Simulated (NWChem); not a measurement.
# One shape, several levels: CH2F2 (difluoromethane)

Wanted: a comparison of 6 runs (HF/STO-3G, B3LYP/6-31G*, wB97X/aug-cc-pVDZ, B2PLYP/aug-cc-pVDZ, CAM-B3LYP/aug-cc-pVDZ) of CH2F2 (difluoromethane). 

Program for the calculation: NWChem 7.3.0.

**Experimental background.**

Difluoromethane is a near-prolate asymmetric top, and its rotational constants are A = 1.639, B = 0.354 and C = 0.309 cm⁻¹ [4]. Compiled values of the gas-phase electric dipole moment are 1.97 D [8], 1.978 D [9] and 6.54 × 10⁻³⁰ C m [7]; the last is an older value and, once converted, slightly below the other two.

Three ground-state vibrational wavenumbers come from an older compilation: 1508 cm⁻¹ for the CH₂ deformation ν₂, 1079 cm⁻¹ for the C–F stretch ν₃ and 532 cm⁻¹ for the CF₂ deformation ν₄ [12]. The ν₃ value is unusual, since this fundamental is normally placed near 1110 cm⁻¹.

The standard enthalpy of formation of the gas is given as −452.2 kJ/mol [5] and −452.3 kJ/mol [6]. An older compiled value, −106.3 kcal/mol [2], is less negative by about 7 kJ/mol. The atomization enthalpy of 420.1 kcal/mol [2] probably rests on that older value and would then be slightly too low. A static calculation leaves out the zero-point energy, roughly 20 kcal/mol, and so gives a larger atomization energy than the measured enthalpy.

The first ionisation energy is 12.71 eV [10]. Dissociative photoionization to CHF₂⁺ and a hydrogen atom has a 0 K onset of 13.060 ± 0.015 eV [1]. The C 1s binding energy, from X-ray photoelectron spectroscopy of the gas, is 296.4 ± 0.2 eV [3].

In the vacuum-ultraviolet absorption spectrum, the first band is centred on 9.28 eV, a value quoted from earlier work that compared absorption with fluorescence [11]. The second band, recorded with synchrotron radiation on commercial gas at room temperature, is most intense at 10.285 eV, above its apparent onset; it is assigned to a Rydberg state with n = 3, whereas the first band is described as largely valence in character [11]. In a reanalysed earlier spectrum, a peak at 11.732 eV is assigned, with the help of a calculation, to the 3¹B₁ valence state, which accounts for some of the peaks in the third band but not for its whole range [11]. The most intense band of the spectrum, also from earlier data, is about 2 eV wide with a broad maximum near 15.7 eV; it overlaps the band before it and is held to contain both valence and Rydberg states, so the maximum is not the energy of a single transition [11].

Sources

[1] a printed reference work, on dissociative photoionization thermochemistry of fluorinated ethenes
[2] a printed reference work, on atomization energies and formation heats of organic molecules
[3] a printed reference work, on core-level binding energies of small gas molecules
[4] a printed reference work, on rotational constants, vibrational frequencies and rotation barriers of molecules
[5] a printed reference work, on standard thermodynamic properties of carbon compounds
[6] a printed reference work, on standard thermodynamic properties of chemical substances
[7] a printed reference work, on molecular polarisabilities and hyperpolarisabilities of small molecules
[8] a printed reference work, on gas-phase electric dipole moments of small molecules
[9] a printed reference work, on electric dipole moments of small molecules
[10] a printed reference work, on gas-phase proton affinities and ionisation energies
[11] "The valence and Rydberg states of difluoromethane: A combined experimental vacuum ultraviolet spectrum absorption and theoretical study by ab initio configuration interaction and density functional computations" (2023, arXiv:2307.13354)
[12] a printed reference work, on photoelectron spectra of fluoromethanes and halogenated ethane

This is context; the session makes no direct comparison.

## Step 1: The molecule

CH2F2: 5 atoms, total charge 0, spin state singlet. SMILES: `FCF`. The shape is that of a PBE0-D4/def2-TZVP optimisation.

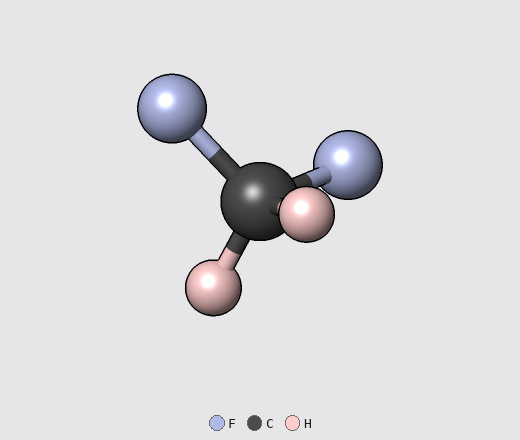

Viewed from a chosen angle; fluorine light blue, carbon dark grey, hydrogen pink.

## Step 2: Energy and gradient at HF/STO-3G (run 1)

File run.py:

```python
from ase import Atoms
from ase.calculators.nwchem import NWChem

system = Atoms(['F', 'C', 'F', 'H', 'H'], positions=[
    [-1.073300, 0.191200, 0.698300],
    [0.010100, -0.016900, -0.082300],
    [1.090500, -0.179200, 0.713200],
    [-0.142700, -0.932900, -0.659500],
    [0.165300, 0.864200, -0.711100],
])

calc = NWChem(
    label='a',
    theory='scf',
    memory='2200 mb',
    basis='STO-3G',
    basispar='spherical bse',
    scf={'nopen': '0', 'rhf': None, 'thresh': '1e-08', 'maxiter': '80'},
)
system.calc = calc

forces = system.get_forces()
print("Total energy (eV):", round(system.get_potential_energy(), 6))
print("forces (eV/A):")
for s, f in zip(system.symbols, forces):
    print(f"{s:2s} {f[0]:10.5f} {f[1]:10.5f} {f[2]:10.5f}")
print("dipole (e A):", system.get_dipole_moment().round(4))
```

Command:

```sh
$ export ASE_NWCHEM_COMMAND="nwchem PREFIX.nwi > PREFIX.nwo"
$ python run.py
```

Log:

```text
Total energy (eV): -6384.4606
forces (eV/A):
F    -1.48435    0.28390    1.03415
C     0.00237   -0.00535   -0.34530
F     1.47993   -0.22363    1.05467
H    -0.05934   -0.38021   -0.86297
H     0.06140    0.32524   -0.88055
dipole (e A): [ 0.0005 -0.0077 -0.2634]
```

The calculator wrote a.nwi:

```
title "a"

permanent_dir a

scratch_dir a

start a

geometry units angstrom nocenter noautosym noautoz
  F  -1.0732999999999999e+00 1.9120000000000001e-01 6.9830000000000003e-01
  C  1.0100000000000000e-02 -1.6899999999999998e-02 -8.2299999999999998e-02
  F  1.0905000000000000e+00 -1.7920000000000000e-01 7.1319999999999995e-01
  H  -1.4269999999999999e-01 -9.3289999999999995e-01 -6.5949999999999998e-01
  H  1.6530000000000000e-01 8.6419999999999997e-01 -7.1109999999999995e-01
end

memory 2200 mb

basis spherical bse noprint
   * library STO-3G
end

scf
  nopen 0
  rhf
  thresh 1e-08
  maxiter 80
end

task scf gradient
```

a.nwo:

```text
Northwest Computational Chemistry Package (NWChem) 7.3.0
             --------------------------------------------------------

           Job information
           ---------------

    nwchem branch   = 7.3.0
    use scalapack   = T
    input           = a.nwi
    prefix          = a.
    data base       = a/a.db
    status          = startup
    nproc           =        1

           Memory information
           ------------------

    heap     =     72089594 doubles =      550.0 Mbytes
    stack    =     72089599 doubles =      550.0 Mbytes
    global   =    144179200 doubles =     1100.0 Mbytes (distinct from heap & stack)
    total    =    288358393 doubles =     2200.0 Mbytes
    verify   = yes
    hardfail = no

[... 127 lines left out ...]
 Convergence threshold     :          1.000E-08
[... 13 lines left out ...]
       Final RHF  results
[... 3 lines left out ...]
      One-electron energy =   -482.730069202561
[... 1 line left out ...]
 Nuclear repulsion energy =     77.468216142026
[... 25 lines left out ...]
                       ROHF Final Molecular Orbital Analysis
[... 158 lines left out ...]
    atom               coordinates                        gradient
                 x          y          z           x          y          z
   1 F      -2.028243   0.361316   1.319596    0.028866  -0.005521  -0.020111
   2 C       0.019086  -0.031936  -0.155524   -0.000046   0.000104   0.006715
   3 F       2.060746  -0.338639   1.347753   -0.028780   0.004349  -0.020510
   4 H      -0.269664  -1.762925  -1.246274    0.001154   0.007394   0.016782
   5 H       0.312372   1.633101  -1.343784   -0.001194  -0.006325   0.017124

                 ----------------------------------------
                 |  Time  |  1-e(secs)   |  2-e(secs)   |
                 ----------------------------------------
                 |  CPU   |       0.00   |       0.03   |
                 ----------------------------------------
                 |  WALL  |       0.00   |       0.03   |
                 ----------------------------------------

 Task  times  cpu:        0.2s     wall:        0.2s
 Total times  cpu:        0.2s     wall:        0.2s
```

Run time: 1 s. Hardware: 1 thread of AMD EPYC 9R45 (Zen 5), shared host; peak memory 0.099 GiB.

## Step 3: Energy and gradient at B3LYP/6-31G(d) (Cartesian functions) (run 2)

File work.xyz:

```xyz
5
CH2F2 B3LYP
F     -1.073300     0.191200     0.698300
C      0.010100    -0.016900    -0.082300
F      1.090500    -0.179200     0.713200
H     -0.142700    -0.932900    -0.659500
H      0.165300     0.864200    -0.711100
```

File work.nw:

```
start work
title "CH2F2 B3LYP"
memory total 2200 mb

geometry units angstroms noautosym nocenter noautoz
 load work.xyz
end

basis cartesian
 F library 6-31G*
 C library 6-31G*
 H library 6-31G*
end

dft
 xc b3lyp
 grid xfine
 convergence energy 1e-08
 maxiter 100
 mulliken
 print low
end

task dft gradient
```

Command:

```sh
$ nwchem work.nw > work.out
```

Log:

```text
[...]
 d= 0,ls=0.0,diis     1   -238.8836652730 -3.16D+02  2.39D-02  8.51D-01     0.6
[...]
 d= 0,ls=0.0,diis     7   -238.9729898241 -6.19D-09  7.96D-07  1.66D-09     3.2
         Total DFT energy =     -238.972989824134
      One electron energy =     -485.095607485261
           Coulomb energy =      195.787542507937
    Exchange-Corr. energy =      -27.133140988836
 Nuclear repulsion energy =       77.468216142026
[...]
      Total Density - Mulliken Population Analysis
     ---------------------------------------------
    Atom       Charge   Shell Charges
 -----------   ------   -------------------------------------------------------
    1 F    9     9.28   1.99  0.95  3.32  0.96  2.00  0.06
    2 C    6     5.70   1.99  0.71  1.93  0.44  0.54  0.09
    3 F    9     9.28   1.99  0.95  3.32  0.96  2.00  0.06
    4 H    1     0.87   0.55  0.32
    5 H    1     0.87   0.55  0.32
[...]
                         DFT ENERGY GRADIENTS
    atom               coordinates                        gradient
                 x          y          z           x          y          z
   1 F      -2.028243   0.361316   1.319596    0.008108  -0.001500  -0.003966
   2 C       0.019086  -0.031936  -0.155524   -0.000030   0.000017   0.002983
   3 F       2.060746  -0.338639   1.347753   -0.008088   0.001274  -0.004081
   4 H      -0.269664  -1.762925  -1.246274    0.000106   0.000697   0.002532
   5 H       0.312372   1.633101  -1.343784   -0.000095  -0.000489   0.002531
 Task  times  cpu:        3.9s     wall:        3.9s
 Total times  cpu:        3.9s     wall:        3.9s
```

It took 4.5 s on 1 thread of AMD EPYC 9R45 (Zen 5), shared host; peak memory 0.13 GiB.

Run 3 isn't shown in full; the table further down has it.

## Step 4: Energy and gradient at B3LYP/6-31G(d) (spherical functions) (run 4)

File ch2f2.nw:

```
start ch2f2
title "CH2F2"
memory stack 880 mb heap 220 mb global 1100 mb
geometry units angstroms noautosym nocenter noautoz
F    -1.073300    0.191200    0.698300
C     0.010100   -0.016900   -0.082300
F     1.090500   -0.179200    0.713200
H    -0.142700   -0.932900   -0.659500
H     0.165300    0.864200   -0.711100
end
basis spherical bse
* library 6-31G*
end
dft
xc b3lyp
mult 1
grid xfine
convergence energy 1e-08
iterations 100
mulliken
end
task dft gradient
```

Command:

```sh
$ nwchem ch2f2.nw > ch2f2.out
```

Log:

```text
[...]
          Wavefunction type:  closed shell.
          No. of atoms     :     5
          No. of electrons :    26
[...]
          Charge           :     0
          Spin multiplicity:     1
[...]
          AO basis - number of functions:    46
[...]
              XC Information
              --------------
                         B3LYP Method XC Potential
                     Hartree-Fock (Exact) Exchange  0.200
                        Slater Exchange Functional  0.800 local
                    Becke 1988 Exchange Functional  0.720 non-local
              Lee-Yang-Parr Correlation Functional  0.810
                  VWN I RPA Correlation Functional  0.190 local
[...]
 d= 0,ls=0.0,diis     1   -238.8822127140 -3.16D+02  2.17D-02  8.06D-01     0.5
[...]
 d= 0,ls=0.0,diis     7   -238.9701775353 -5.01D-09  7.01D-07  1.37D-09     2.9
         Total DFT energy =     -238.970177535287
      One electron energy =     -485.126592980140
           Coulomb energy =      195.841327514796
    Exchange-Corr. energy =      -27.153128211969
 Nuclear repulsion energy =       77.468216142026
[...]
      Total Density - Mulliken Population Analysis
     ---------------------------------------------
    Atom       Charge   Shell Charges
 -----------   ------   -------------------------------------------------------
    1 F    9     9.31   2.00  0.93  3.32  1.02  2.02  0.02
    2 C    6     5.64   2.00  0.70  1.93  0.40  0.51  0.11
    3 F    9     9.31   2.00  0.93  3.32  1.02  2.02  0.02
    4 H    1     0.88   0.55  0.33
    5 H    1     0.88   0.55  0.33
[...]
  wavefunction    = closed shell
                         DFT ENERGY GRADIENTS
    atom               coordinates                        gradient
                 x          y          z           x          y          z
   1 F      -2.028243   0.361316   1.319596    0.007871  -0.001449  -0.003601
   2 C       0.019086  -0.031936  -0.155524   -0.000029   0.000002   0.002469
   3 F       2.060746  -0.338639   1.347753   -0.007852   0.001244  -0.003712
   4 H      -0.269664  -1.762925  -1.246274    0.000114   0.000743   0.002421
   5 H       0.312372   1.633101  -1.343784   -0.000104  -0.000541   0.002423
[...]
```

It took 4.2 s on 1 thread of AMD EPYC 9R45 (Zen 5), shared host; peak memory 0.13 GiB.

Run 5 isn't shown in full; the table further down has it.

## Step 5: Energy and forces at CAM-B3LYP/aug-cc-pVDZ (run 6)

File test.xyz:

```xyz
5

F     -1.073300     0.191200     0.698300
C      0.010100    -0.016900    -0.082300
F      1.090500    -0.179200     0.713200
H     -0.142700    -0.932900    -0.659500
H      0.165300     0.864200    -0.711100
```

File run.py:

```python
from ase.io import read
from ase.calculators.nwchem import NWChem

system = read('test.xyz')

calc = NWChem(
    label='test',
    theory='dft',
    memory='2200 mb',
    basis='aug-cc-pVDZ',
    basispar='spherical bse',
    dft={'xc': 'xcamb88 1.00 lyp 0.81 vwn_5 0.19 hfexch 1.00', 'cam': '0.33 cam_alpha 0.19 cam_beta 0.46', 'mult': '1', 'grid': 'xfine', 'convergence': 'energy 1e-08', 'direct': None, 'iterations': '100', 'mulliken': None},
)
system.calc = calc

forces = system.get_forces()
print(f"energy = {system.get_potential_energy():.6f} eV")
print("forces (eV/A):")
for s, f in zip(system.symbols, forces):
    print(f"{s:2s} {f[0]:10.5f} {f[1]:10.5f} {f[2]:10.5f}")
print("dipole (e A):", system.get_dipole_moment().round(4))
```

Command:

```sh
$ export ASE_NWCHEM_COMMAND="nwchem PREFIX.nwi > PREFIX.nwo"
$ python run.py
```

Log:

```text
energy = -6502.177466 eV
forces (eV/A):
F    -0.41940    0.08150    0.34108
C     0.00221   -0.01260   -0.55896
F     0.41791   -0.06191    0.34705
H    -0.02674   -0.15771   -0.06109
H     0.02602    0.15072   -0.06808
dipole (e A): [ 0.0008 -0.012  -0.411 ]
```

The calculator wrote test.nwi:

```
title "test"

permanent_dir test

scratch_dir test

start test

geometry units angstrom nocenter noautosym noautoz
  F  -1.0732999999999999e+00 1.9120000000000001e-01 6.9830000000000003e-01
  C  1.0100000000000000e-02 -1.6899999999999998e-02 -8.2299999999999998e-02
  F  1.0905000000000000e+00 -1.7920000000000000e-01 7.1319999999999995e-01
  H  -1.4269999999999999e-01 -9.3289999999999995e-01 -6.5949999999999998e-01
  H  1.6530000000000000e-01 8.6419999999999997e-01 -7.1109999999999995e-01
end

memory 2200 mb

basis spherical bse noprint
   * library aug-cc-pVDZ
end

dft
  xc xcamb88 1.00 lyp 0.81 vwn_5 0.19 hfexch 1.00
  cam 0.33 cam_alpha 0.19 cam_beta 0.46
  mult 1
  grid xfine
  convergence energy 1e-08
  direct
  iterations 100
  mulliken
end

task dft gradient
```

test.nwo:

```text
Northwest Computational Chemistry Package (NWChem) 7.3.0
             --------------------------------------------------------

           Job information
           ---------------

    nwchem branch   = 7.3.0
    use scalapack   = T
    input           = test.nwi
    prefix          = test.
    data base       = test/test.db
    status          = startup
    nproc           =        1

           Memory information
           ------------------

    heap     =     72089594 doubles =      550.0 Mbytes
    stack    =     72089599 doubles =      550.0 Mbytes
    global   =    144179200 doubles =     1100.0 Mbytes (distinct from heap & stack)
    total    =    288358393 doubles =     2200.0 Mbytes
    verify   = yes
    hardfail = no

[... 99 lines left out ...]
  convergence criterion.
[... 46 lines left out ...]
          Spatial weights used:  Erf1
[... 77 lines left out ...]
         Total DFT energy =     -238.950616503588
[... 3 lines left out ...]
 Nuclear repulsion energy =       77.468216142026
[... 679 lines left out ...]
          Convergence on gradient requested:  5.00D-04
[... 32 lines left out ...]
          total energy or number of iterations.
[... 34 lines left out ...]
    atom               coordinates                        gradient
                 x          y          z           x          y          z
   1 F      -2.028243   0.361316   1.319596    0.008156  -0.001585  -0.006633
   2 C       0.019086  -0.031936  -0.155524   -0.000043   0.000245   0.010870
   3 F       2.060746  -0.338639   1.347753   -0.008127   0.001204  -0.006749
   4 H      -0.269664  -1.762925  -1.246274    0.000520   0.003067   0.001188
   5 H       0.312372   1.633101  -1.343784   -0.000506  -0.002931   0.001324

                 ----------------------------------------
                 |  Time  |  1-e(secs)   |  2-e(secs)   |
                 ----------------------------------------
                 |  CPU   |       0.00   |      11.31   |
                 ----------------------------------------
                 |  WALL  |       0.00   |      11.31   |
                 ----------------------------------------

 Task  times  cpu:       34.4s     wall:       34.4s
 Total times  cpu:       34.5s     wall:       34.5s
```

It took 35 s on 1 thread of AMD EPYC 9R45 (Zen 5), shared host; peak memory 0.13 GiB.

## Step 6: Overview of the runs

| run | level | Cartesian functions | iteration cap | energy (Eh) | dipole moment (D) | HOMO energy (eV) | LUMO energy (eV) | wall time |
| --- | --- | --- | --- | --- | --- | --- | --- | --- |
| 1 | HF/STO-3G | no | 80 | -234.624601 | 1.27 | -11.10 | 16.11 | 1 s |
| 2 | B3LYP/6-31G* (Cartesian functions) | yes | 100 | -238.972990 | – | – | – | 4.5 s |
| 3 | wB97X/aug-cc-pVDZ | no | 100 | -238.962668 | – | – | – | 39 s |
| 4 | B3LYP/6-31G* (spherical functions) | no | 100 | -238.970178 | 1.69 | -9.15 | 2.94 | 4.2 s |
| 5 | B2PLYP/aug-cc-pVDZ | no | 100 | -238.840278 | 2.05 | -11.75 | 0.33 | 12 s |
| 6 | CAM-B3LYP/aug-cc-pVDZ | no | 100 | -238.950617 | 1.97 | -11.50 | 0.34 | 35 s |

## Step 7: Summary of results

| quantity | value |
| --- | --- |
| run 6: total energy | -238.95062 Eh |
| run 6: dipole moment | 1.97 D |
| run 6: HOMO energy | -11.50 eV |
| run 6: LUMO energy | 0.34 eV |
| run 6: HOMO–LUMO gap | 11.84 eV |
| run 6: largest force on an atom | 0.559 eV/Å |

What this shows: Over runs 1, 4, 5, 6 the dipole moment (its size) runs from 1.27 D (HF/STO-3G) to 2.05 D (B2PLYP/aug-cc-pVDZ). The two ends differ in method and basis. A double hybrid's value is that of its SCF part. Over runs 1, 4, 5, 6 the HOMO–LUMO gap runs from 11.84 eV (CAM-B3LYP/aug-cc-pVDZ) to 27.21 eV (HF/STO-3G). Totals of different functionals can't be ranked against each other. In run 1 the basis is minimal, so the values are rough. All runs together took 96 s, the longest 39 s.
